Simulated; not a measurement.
**SrCl2: response properties**

The task, for SrCl2: find the equilibrium cell, relax to small forces and stress, get the zone-centre modes and get the elastic tensor.

Program: an electronic-structure code. Level of theory: DFT LDA, scalar-relativistic, plane waves, PAW. These are calculated values, not measurements.

**What was measured.**

A printed reference work, data compilation reports, for a bulk crystal of SrCl2: infrared line 147 cm⁻¹.

The runs below are set against these values where they give the same quantity.

### 1 The starting structure

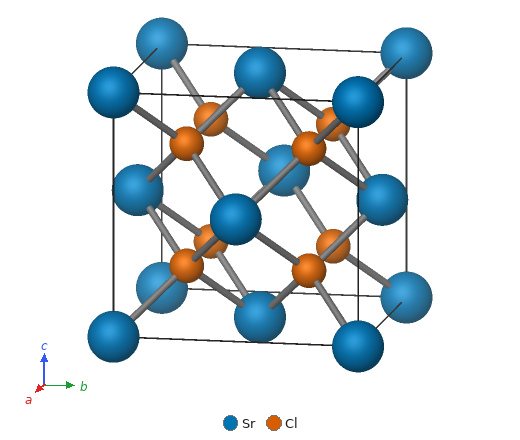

Start, viewed slightly off an axis; strontium blue, chlorine orange. Atoms on the faces are drawn again on the opposite ones. The cell drawn here is the conventional one.

As a file:

```
CELL_PARAMETERS angstrom
0.00000 3.48835 3.48835
3.48835 0.00000 3.48835
3.48835 3.48835 0.00000
ATOMIC_POSITIONS crystal
Sr 0.00000 0.00000 0.00000
Cl 0.25000 0.25000 0.25000
Cl 0.75000 0.75000 0.75000
```

Source of the structure: the Crystallography Open Database.

### 2 Probe: one point at the start

input.yaml

```yaml
crystal:
  lattice:
    - [0.0, 3.48835, 3.48835]
    - [3.48835, 0.0, 3.48835]
    - [3.48835, 3.48835, 0.0]
  atoms:
    - { symbol: Sr, position: [0.0, 0.0, 0.0] }
    - { symbol: Cl, position: [0.25, 0.25, 0.25] }
    - { symbol: Cl, position: [0.75, 0.75, 0.75] }
basis:
  ecutwfc: 420
kpoints:
  mp_grid: { grid: [4, 4, 4] }
hamiltonian:
  xc: lda
scf:
  occupations: { method: gaussian, width: 0.1 }
output:
  forces: true
  stress: true
  eigenvalues: true
```

On the command line:

```bash
$ dft run input.yaml --threads 2 --pin off --max-ram 5120MiB --backend cpu --events-out ev --progress --plain --runs-dir out
```

What it wrote, cut to the lines that bear on the results:

```text
Warning: RAYON_NUM_THREADS=2 ignored (pool sized by the plan → 2); use --threads N
[...]
Pseudopotentials: kind: paw
Pseudopotential: Sr, paw, valence charge 10, recommended cutoff 420 eV (normal), Sr.paw
Pseudopotential: Cl, paw, valence charge 7, recommended cutoff 420 eV (normal), Cl.paw
Functional definition: SPW92
[...]
Crystal: 3 atoms, lattice volume = 84.897 Å³
Basis set: ecut = 420 eV, 1639 PW (Γ)
Bands: 16, of which v1, the nominal top of the filled ones, is band 12 counted from 1 (11 counted from 0)
Symmetry: 48 space group operations
Space group: Fm-3m (ITA 225), of the structure as read, at distance tolerance 4.4e-5 Å
k-points: 8 of 64
[...]
SCF iter   1: F=—  HF=-5540.045165 eV  |F-HF|=—  |Δ(HF+E_count)|=         —  Δρ=6.36e-3  dr2=3.66e-2  ethr=1.77e-3  ⟨swp⟩=9.0  Hψ=907  notcnv=0
[...]
SCF iter   6: F=-5540.034492 eV  HF=-5540.034492 eV  |F-HF|=7.28e-12  |Δ(HF+E_count)|=  3.64e-11  Δρ=1.62e-6  dr2=4.47e-10  ethr=1.09e-10  ⟨swp⟩=4.0  Hψ=651  notcnv=0
[...]
SCF converged after 6 iterations
Free energy (F): -5540.034492 eV
[...]
E sigma→0 (E₀):  -5540.034492 eV
Fermi energy:    5.295735 eV
[...]
--- Forces (eV/Å), atoms counted from 1 ---
  atom   1  Sr     0.00000000    -0.00000000     0.00000000
  atom   2  Cl     0.00000000     0.00000000     0.00000000
  atom   3  Cl     0.00000000    -0.00000000    -0.00000000
[...]
--- Stress (GPa, compression-positive) ---
       -2.846674       0.000000       0.000000
       -0.000000      -2.846674      -0.000000
        0.000000      -0.000000      -2.846674
  P = ⅓ Tr σ = -2.8467 GPa (-28.467 kbar)
--- Band table (eV; the first three rows and the last of 8) ---
  k-point 0: bands = ["-29.8749", "-11.9024", "-11.9024", "-11.9024", "-10.4027", "-9.5253", "0.6715", "0.6715", "0.6715", "2.5094", "2.5094", "2.5094", "7.7346", "8.6868", "8.6868", "11.4883"]
[...]
```

Run time: 1.3 s. Hardware: 2 threads of Intel Xeon at 2.50GHz (Skylake/Cascade Lake), shared host; peak memory 0.32 GiB.

The probe gives pressure -2.8 GPa, largest force 0.00 eV/Å, gap on this mesh 4.88 eV. By this gap the next run takes a mesh of 6×6×6 and a smearing of 0.02 eV.

### 3 Full relaxation

Changes to input.yaml since step 2:

```diff
@@ -12,3 +12,3 @@
 kpoints:
-  mp_grid: { grid: [4, 4, 4] }
+  mp_grid: { grid: [6, 6, 6] }
 hamiltonian:
@@ -16,3 +16,3 @@
 scf:
-  occupations: { method: gaussian, width: 0.1 }
+  occupations: { method: gaussian, width: 0.02 }
 output:
@@ -21 +21,10 @@
   eigenvalues: true
+  write_density: true
+  write_potential: true
+  elf: true
+  volumetric_format: npy
+relax:
+  adjacent_minimum: "off"
+  f_tol: 0.005
+  max_steps: 80
+  cell: { stress_tol: 0.05 }
```

On the command line:

```bash
$ dft run input.yaml --threads 2 --pin off --max-ram 5120MiB --backend cpu --events-out ev --progress --plain --runs-dir out
```

What it wrote:

```text
Warning: RAYON_NUM_THREADS=2 ignored (pool sized by the plan → 2); use --threads N
Engine: dft, x86_64-unknown-linux-gnu
[... 4 set-up lines as earlier in the session ...]
  exchange = slater_x
  correlation = pw_c
Crystal: 3 atoms, lattice volume = 84.897 Å³
Basis set: ecut = 420 eV, 1639 PW (Γ)
Bands: 16, of which v1, the nominal top of the filled ones, is band 12 counted from 1 (11 counted from 0)
[... 2 set-up lines as earlier in the session ...]
k-points: 16 of 216
Non-local potential: Sr, projectors of the file, l = 0: 3, l = 1: 2, l = 2: 2
Non-local potential: Cl, projectors of the file, l = 0: 2, l = 1: 2, l = 2: 2
PAW form: soft (Blöchl's): semilocal exchange-correlation on the pseudo side does not see the compensation charge
PAW frozen core: Sr, regenerated for the run's functional, and the local potential with it (the file was generated under x = pbe(κ = 0.804, μ = 0.2195149727645171), c = pbe(β = 0.06672455060314922))
PAW frozen core: Cl, regenerated for the run's functional, and the local potential with it (the file was generated under x = pbe(κ = 0.804, μ = 0.2195149727645171), c = pbe(β = 0.06672455060314922))
PAW one-centre angular grid: Sr, 110 points (default); XC on 64 Gauss nodes
PAW one-centre angular grid: Cl, 110 points (default); XC on 64 Gauss nodes
Initial density: superposition of atomic densities (neutral atoms: chi_scale 0, normalization atom), corrected by the library's trained network
Initial wavefunctions: pseudopotential atomic-orbital guess
Functional: x = slater, c = lda
SCF iter   1: F=—  HF=-5540.044014 eV  |F-HF|=—  |Δ(HF+E_count)|=         —  Δρ=6.34e-3  dr2=3.62e-2  ethr=1.77e-3  ⟨swp⟩=9.8  Hψ=1883  notcnv=0
preconditioner: auto → none  [insulator: Δε(μ)=4.771 eV  Ē_g=13.731 eV  σ=0.020 eV  W_gap=1.00  n_scr=14 (ndim 8)  ℏωp=18.9 eV  f_vac=0.093  D(μ)=0.00/eV (n_scr^D=0)  ε∞_Penn≈2.9]
SCF iter   2: F=—  HF=-5540.035384 eV  |F-HF|=—  |Δ(HF+E_count)|=   8.63e-3  Δρ=2.82e-3  dr2=3.08e-3  ethr=1.51e-4  ⟨swp⟩=2.9  Hψ=579  notcnv=0
SCF iter   3: F=—  HF=-5540.034720 eV  |F-HF|=—  |Δ(HF+E_count)|=   6.64e-4  Δρ=1.15e-3  dr2=5.91e-4  ethr=1.28e-5  ⟨swp⟩=2.1  Hψ=353  notcnv=0
SCF iter   4: F=—  HF=-5540.034582 eV  |F-HF|=—  |Δ(HF+E_count)|=   1.38e-4  Δρ=4.03e-5  dr2=4.28e-7  ethr=2.46e-6  ⟨swp⟩=2.0  Hψ=379  notcnv=0
SCF iter   5: F=—  HF=-5540.034587 eV  |F-HF|=—  |Δ(HF+E_count)|=   4.56e-6  Δρ=8.81e-6  dr2=2.29e-8  ethr=1.78e-9  ⟨swp⟩=3.1  Hψ=577  notcnv=0
SCF iter   6: F=-5540.034587 eV  HF=-5540.034587 eV  |F-HF|=6.76e-10  |Δ(HF+E_count)|=   3.38e-9  Δρ=2.07e-6  dr2=1.34e-9  ethr=9.54e-11  ⟨swp⟩=7.3  Hψ=1765  notcnv=0
SCF 1 converged in 6 iterations: F = -5540.034587 eV  dr2 = 1.34e-9
relax step   1: F+E_penalty+E_count = -5540.03458650 eV  Δ(F+E_penalty+E_count) = +0.000e0 eV  max|allowed force component| = 9.637e-19 eV/Å  Δτ_max = 0.0000 Å  P = -2.847 GPa  Ω = 84.897 Å³  (6 SCF iters, dr2 threshold 1.00e-7 eV, accepted)
Crystal: 3 atoms, lattice volume = 78.568 Å³
Basis set: ecut = 420 eV, 1471 PW (Γ)
Initial density: handed on by an earlier stage of this run
Initial wavefunctions: those handed on with the density
iter 1 solved again at ethr=7.08e-5 eV; its pass at ethr=3.10e-3 eV (dr2=1.70e-2 eV) is discarded
SCF iter   1: F=—  HF=-5540.102950 eV  |F-HF|=—  |Δ(HF+E_count)|=         —  Δρ=2.82e-3  dr2=1.78e-2  ethr=7.08e-5  ⟨swp⟩=1.6  Hψ=1799  notcnv=0
preconditioner: auto → none  [insulator: Δε(μ)=5.017 eV  Ē_g=13.972 eV  σ=0.020 eV  W_gap=1.00  n_scr=14 (ndim 8)  ℏωp=19.6 eV  f_vac=0.063  D(μ)=0.00/eV (n_scr^D=0)  ε∞_Penn≈3.0]
SCF iter   2: F=—  HF=-5540.095322 eV  |F-HF|=—  |Δ(HF+E_count)|=   7.63e-3  Δρ=1.43e-3  dr2=1.98e-3  ethr=7.08e-5  ⟨swp⟩=3.0  Hψ=533  notcnv=0
SCF iter   3: F=—  HF=-5540.094685 eV  |F-HF|=—  |Δ(HF+E_count)|=   6.36e-4  Δρ=4.23e-4  dr2=1.85e-4  ethr=8.25e-6  ⟨swp⟩=2.1  Hψ=362  notcnv=0
SCF iter   4: F=—  HF=-5540.094648 eV  |F-HF|=—  |Δ(HF+E_count)|=   3.73e-5  Δρ=1.03e-4  dr2=5.94e-6  ethr=7.71e-7  ⟨swp⟩=2.6  Hψ=455  notcnv=0
SCF iter   5: F=-5540.094649 eV  HF=-5540.094648 eV  |F-HF|=8.90e-8  |Δ(HF+E_count)|=   6.50e-7  Δρ=2.24e-5  dr2=1.92e-7  ethr=1.25e-9  ⟨swp⟩=10.3  Hψ=2358  notcnv=0
SCF 2 converged in 5 iterations: F = -5540.094649 eV  dr2 = 1.92e-7
relax step   2: F+E_penalty+E_count = -5540.09464857 eV  Δ(F+E_penalty+E_count) = -6.006e-2 eV  max|allowed force component| = 1.022e-17 eV/Å  Δτ_max = 0.0000 Å  P = +0.026 GPa  Ω = 78.568 Å³  energy of the carried Pulay correction = +1.194e-4 eV  (5 SCF iters, dr2 threshold 3.00e-7 eV, accepted)
Initial wavefunctions: pseudopotential atomic-orbital guess (no wavefunctions were taken with the density)
iter 1 solved again at ethr=4.37e-7 eV; its pass at ethr=3.10e-3 eV (dr2=1.05e-4 eV) is discarded
SCF iter   1: F=—  HF=-5540.094530 eV  |F-HF|=—  |Δ(HF+E_count)|=         —  Δρ=4.45e-5  dr2=3.41e-7  ethr=4.37e-7  ⟨swp⟩=3.9  Hψ=2665  notcnv=0
preconditioner: auto → none  [insulator: Δε(μ)=5.100 eV  Ē_g=14.003 eV  σ=0.020 eV  W_gap=1.00  n_scr=14 (ndim 8)  ℏωp=19.6 eV  f_vac=0.068  D(μ)=0.00/eV (n_scr^D=0)  ε∞_Penn≈3.0]
SCF iter   2: F=—  HF=-5540.094530 eV  |F-HF|=—  |Δ(HF+E_count)|=   1.10e-7  Δρ=2.19e-5  dr2=8.33e-8  ethr=1.42e-9  ⟨swp⟩=2.6  Hψ=475  notcnv=0
SCF iter   3: F=—  HF=-5540.094530 eV  |F-HF|=—  |Δ(HF+E_count)|=   2.98e-8  Δρ=1.45e-6  dr2=2.69e-9  ethr=3.47e-10  ⟨swp⟩=2.2  Hψ=405  notcnv=0
SCF iter   4: F=—  HF=-5540.094530 eV  |F-HF|=—  |Δ(HF+E_count)|=   1.03e-9  Δρ=4.35e-7  dr2=1.18e-10  ethr=1.12e-11  ⟨swp⟩=2.0  Hψ=430  notcnv=0
SCF iter   5: F=-5540.094530 eV  HF=-5540.094530 eV  |F-HF|=9.09e-13  |Δ(HF+E_count)|=  4.55e-12  Δρ=1.56e-7  dr2=1.14e-11  ethr=1.00e-12  ⟨swp⟩=7.3  Hψ=1388  notcnv=0
SCF 3 converged in 5 iterations: F = -5540.094530 eV  dr2 = 1.14e-11
relax step   3: F+E_penalty+E_count = -5540.09453002 eV  Δ(F+E_penalty+E_count) = +1.186e-4 eV  max|allowed force component| = 9.059e-18 eV/Å  Δτ_max = 0.0000 Å  P = +0.026 GPa  Ω = 78.568 Å³  stress off target by 2.57e-2 GPa  SCF on the basis re-selected at this cell (its energy is not comparable with the rows above)  (5 SCF iters)
basis re-selected at this cell: Δ(F+E_penalty+E_count) = +1.186e-4 eV, ΔP = +0.000 GPa vs the last step (what re-selecting the basis moved, of the pressure what is left beyond the Pulay correction that the steps carried, after the strain that the cell walked since its last selection, with what the two solves' SCF thresholds leave and, on support functions, any second-order correction that the steps lacked; it is no measure of the basis error at this ecutwfc). This SCF's stress stands 2.57e-2 GPa from its target on what of the cell is left free (relax.cell.stress_tol is 5.00e-2 GPa) and its largest allowed force component is 9.06e-18 eV/Å (relax.f_tol is 5.00e-3 eV/Å): within both
SCF converged after 5 iterations
Free energy (F): -5540.094530 eV
Harris-Foulkes:  -5540.094530 eV  (|F-HF|=9.09e-13)
Internal energy: -5540.094530 eV  (E = F + TS)
E sigma→0 (E₀):  -5540.094530 eV
Fermi energy:    6.178876 eV
--- Per-component energies (eV) ---
  E_band       = -134.926453
  E_kinetic    = 569.925711
  E_local      = -1140.001618  (includes V_loc(G=0)·N_el)
  E_nonlocal   = 266.568337
  E_hartree    = 307.630375
  E_xc         = -384.954708
  E_vxc        = -406.740265  (∫ρ·V_xc dr)
  E_paw        = -3847.716800  (= ΣΔE_a)
  E_vpaw       = -39.939542  (= ΣTr[D̂ρ^β])
  E_aug_tail   = 0.000198  (compensation charges beyond the density's cutoff)
  E_ewald      = -1312.221144
  E_core_change = 0.675119  (= ΣΔE_core)
  E_smearing   = -0.000000  (= −TS)
  E_closure    = -0.000000  (closes the sum)
  Σ components = -5540.094530   (vs F -5540.094530, Δ=0.00e0)
--- Forces (eV/Å), atoms counted from 1 ---
  atom   1  Sr     0.00000000    -0.00000000     0.00000000
  atom   2  Cl     0.00000000     0.00000000     0.00000000
  atom   3  Cl    -0.00000000    -0.00000000    -0.00000000
  max |Σ_I F_I| component: 1.45e-18 eV/Å
--- Stress (GPa, compression-positive) ---
        0.025731      -0.000000      -0.000000
       -0.000000       0.025731       0.000000
       -0.000000       0.000000       0.025731
  P = ⅓ Tr σ = 0.0257 GPa (0.257 kbar)
--- Band table (eV; the first three rows and the last of 16) ---
  k-point 0: bands = ["-28.8694", "-10.9364", "-10.9364", "-10.9364", "-9.8846", "-8.8342", "1.1599", "1.1599", "1.1599", "3.2524", "3.2524", "3.2524", "8.8048", "9.4054", "9.4054", "12.3860"]
  k-point 1: bands = ["-28.8680", "-11.1104", "-10.9419", "-10.9419", "-9.6379", "-8.9025", "1.2771", "1.2771", "1.3896", "2.8852", "3.0738", "3.0738", "9.4437", "9.6631", "9.6631", "11.4822"]
  k-point 2: bands = ["-28.8652", "-11.3349", "-10.9529", "-10.9529", "-9.3926", "-8.8978", "1.5659", "1.5659", "1.8222", "2.2786", "2.6963", "2.6963", "10.0422", "10.0422", "10.2590", "11.6933"]
  k-point 15: bands = ["-28.8619", "-11.4051", "-11.1464", "-10.9901", "-9.0798", "-8.8627", "0.6573", "1.2447", "1.8686", "2.6705", "3.2207", "3.5454", "9.2540", "10.7117", "10.7576", "11.0410"]
--- Relaxed structure (2 steps of the walk, 2 accepted, 1 SCFs on fresh bases) ---
  F+E_penalty+E_count = -5540.09453002 eV   max|allowed force component| = 9.059e-18 eV/Å   (the final SCF, on the basis selected at the relaxed cell)
  cell:  # Å, volume = 78.5677 Å³
    - [-2.0381488131582354e-34, 3.399418689241472, 3.399418689241472]
    - [3.399418689241472, 6.114446439474708e-34, 3.399418689241472]
    - [3.399418689241472, 3.399418689241472, 8.152595252632945e-34]
  atoms:
    - { symbol: Sr, position: [1.441603358897793e-33, -1.4600068060326584e-33, -4.784896255065017e-34] }
    - { symbol: Cl, position: [0.25, 0.25, 0.25] }
    - { symbol: Cl, position: [0.7500000000000001, 0.7500000000000001, 0.7500000000000001] }
```

It took 5.3 s on 2 threads of Intel Xeon at 2.50GHz (Skylake/Cascade Lake), shared host; peak memory 0.35 GiB.

Step by step:

| step | E - E(step 1) (eV/cell) | largest force component (eV/Å) | pressure (GPa) | volume (Å³) |
| --- | --- | --- | --- | --- |
| 1 | 0.0000 | 0.0000 | -2.85 | 84.90 |
| 2 | -0.0601 | 0.0000 | 0.03 | 78.57 |
| 3 | -0.0599 | 0.0000 | 0.03 | 78.57 |

Step 1 is the start. Step 3 repeats the geometry before it on a plane-wave basis chosen anew for that cell, so its energy need not be comparable with the rows above.

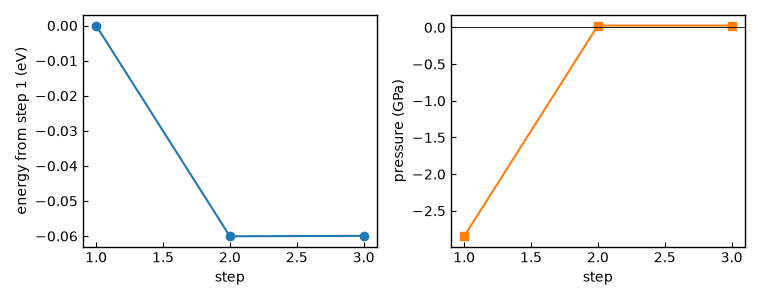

Energy and pressure along the relaxation.

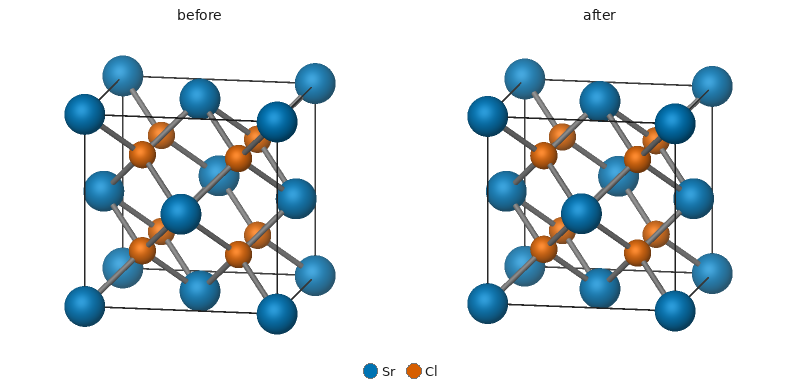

The structure before (left) and after (right) the relaxation, drawn at the same scale.

Lengths and angles in the start's conventional setting:

|  | before | after | change |
| --- | --- | --- | --- |
| a (Å) | 6.977 | 6.799 | -2.5 % |
| b (Å) | 6.977 | 6.799 | -2.5 % |
| c (Å) | 6.977 | 6.799 | -2.5 % |
| volume (Å³/atom) | 28.30 | 26.19 | -7.5 % |
| shortest distance (Å) | 3.021 | 2.944 | -2.5 % |
| space group (0.01 Å) | Fm-3m | Fm-3m | same |

The run keeps the 48 symmetry operations of the start, so it could not have lowered the symmetry.

Axes a, b and c in the maps are those of this run's conventional cell (a, b, c = 6.799, 6.799, 6.799 Å).

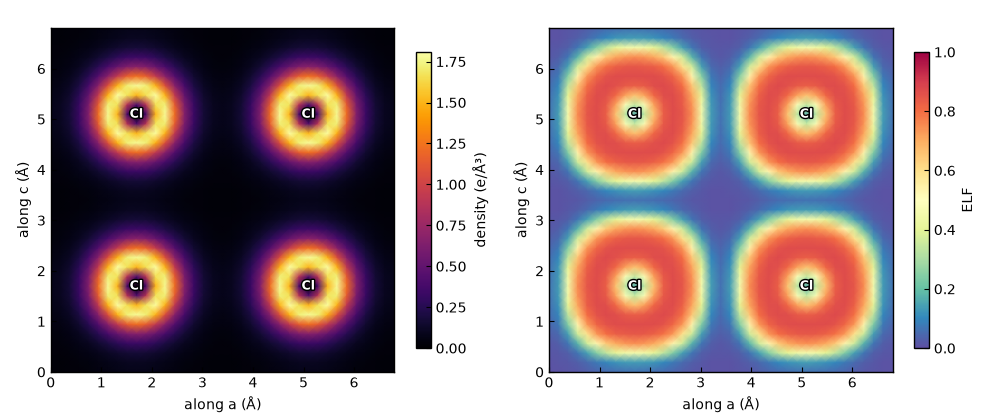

Density (left) and ELF (right) in a lattice plane of the grid's cell (edges 6.80 and 6.80 Å, at 0.250 of the third edge), which holds Cl. Only atoms in the plane are labelled. Both are smooth fields of the valence electrons: close to the nuclei they are not physical.

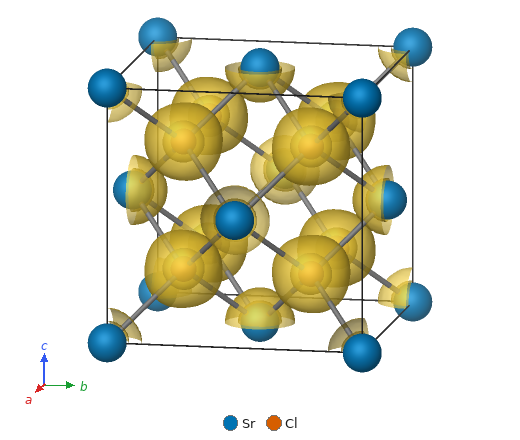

Surface of ELF = 0.82, drawn in one cell.

Outside the cores ELF peaks at 0.88 in the shell around Cl, 0.8 Å from Cl.

### 4 Relaxing to 0.001 eV/Å

Response functions are second derivatives at a minimum, so forces and stress are first brought close to zero on the mesh and occupations that the response runs use.

input.yaml

```yaml
crystal:
  lattice:
    - [0.0, 3.3994186892, 3.3994186892]
    - [3.3994186892, 0.0, 3.3994186892]
    - [3.3994186892, 3.3994186892, 0.0]
  atoms:
    - { symbol: Sr, position: [0.0, 0.0, 0.0] }
    - { symbol: Cl, position: [0.25, 0.25, 0.25] }
    - { symbol: Cl, position: [0.75, 0.75, 0.75] }
basis:
  ecutwfc: 420
kpoints:
  mp_grid: { grid: [6, 6, 6] }
hamiltonian:
  xc: lda
scf:
  occupations: { method: fixed }
output:
  forces: true
  stress: true
  eigenvalues: true
relax:
  adjacent_minimum: "off"
  f_tol: 0.001
  max_steps: 60
  cell: { stress_tol: 0.01 }
```

On the command line:

```bash
$ dft run input.yaml --threads 2 --pin off --max-ram 5120MiB --backend cpu --events-out ev --progress --plain --runs-dir out
```

What it wrote, cut to the lines that bear on the results:

```text
Warning: RAYON_NUM_THREADS=2 ignored (pool sized by the plan → 2); use --threads N
[...]
[... 4 set-up lines as earlier in the session ...]
[...]
Crystal: 3 atoms, lattice volume = 78.568 Å³
Basis set: ecut = 420 eV, 1471 PW (Γ)
Bands: 16, of which v1, the nominal top of the filled ones, is band 12 counted from 1 (11 counted from 0)
[... 1 set-up line as earlier in the session ...]
Space group: Fm-3m (ITA 225), of the structure as read, at distance tolerance 4.3e-5 Å
k-points: 16 of 216
[...]
SCF iter   1: F=—  HF=-5540.103989 eV  |F-HF|=—  |Δ(HF+E_count)|=         —  Δρ=6.50e-3  dr2=3.32e-2  ethr=1.77e-3  ⟨swp⟩=6.5  Hψ=1555  notcnv=0  defer=20
[...]
       -0.000000       0.000000      -0.003666
  P = ⅓ Tr σ = -0.0037 GPa (-0.037 kbar)
--- Band table (eV; the first three rows and the last of 16) ---
  k-point 0: bands = ["-28.8782", "-10.9448", "-10.9448", "-10.9448", "-9.8892", "-8.8404", "1.1556", "1.1556", "1.1556", "3.2457", "3.2457", "3.2457", "8.7952", "9.3991", "9.3991", "12.3780"]
[...]
--- Relaxed structure (2 steps of the walk, 2 accepted, 1 SCFs on fresh bases) ---
  F+E_penalty+E_count = -5540.09453333 eV   max|allowed force component| = 1.985e-17 eV/Å   (the final SCF, on the basis selected at the relaxed cell)
  cell:  # Å, volume = 78.6200 Å³
    - [-2.7367720879810293e-35, 3.400173445972503, 3.400173445972503]
    - [3.400173445972503, 2.5476860164477947e-35, 3.400173445972503]
    - [3.400173445972503, 3.400173445972503, 1.7216784408026113e-35]
  atoms:
    - { symbol: Sr, position: [-6.245785567095188e-36, 4.2786090105297756e-36, 2.2130736261360902e-36] }
    - { symbol: Cl, position: [0.24999999999999997, 0.24999999999999997, 0.24999999999999997] }
    - { symbol: Cl, position: [0.7499999999999999, 0.7499999999999999, 0.7499999999999999] }
```

Wall time 4.5 s (2 threads of Intel Xeon at 2.50GHz (Skylake/Cascade Lake), shared host); peak memory 0.34 GiB.

The steps of the relaxation:

```csv
step,energy from step 1 (eV/cell),largest force component (eV/Å),pressure (GPa),volume (Å³)
1,0.0000,0.0000,0.03,78.57
2,0.0000,0.0000,0.00,78.62
3,0.0000,0.0000,0.00,78.62
```

Step 1 is the start. Step 3 repeats the geometry before it on a plane-wave basis chosen anew for that cell, so its energy need not be comparable with the rows above.

Lengths and angles in the start's conventional setting:

|  | before | after | change |
| --- | --- | --- | --- |
| a (Å) | 6.799 | 6.800 | 0.0 % |
| b (Å) | 6.799 | 6.800 | 0.0 % |
| c (Å) | 6.799 | 6.800 | 0.0 % |
| volume (Å³/atom) | 26.19 | 26.21 | +0.1 % |
| shortest distance (Å) | 2.944 | 2.945 | 0.0 % |
| space group (0.01 Å) | Fm-3m | Fm-3m | same |

Forces and stress were held to the start's 48 operations: a distortion of lower symmetry was not tested.

(Continued in part 2 of 2.)
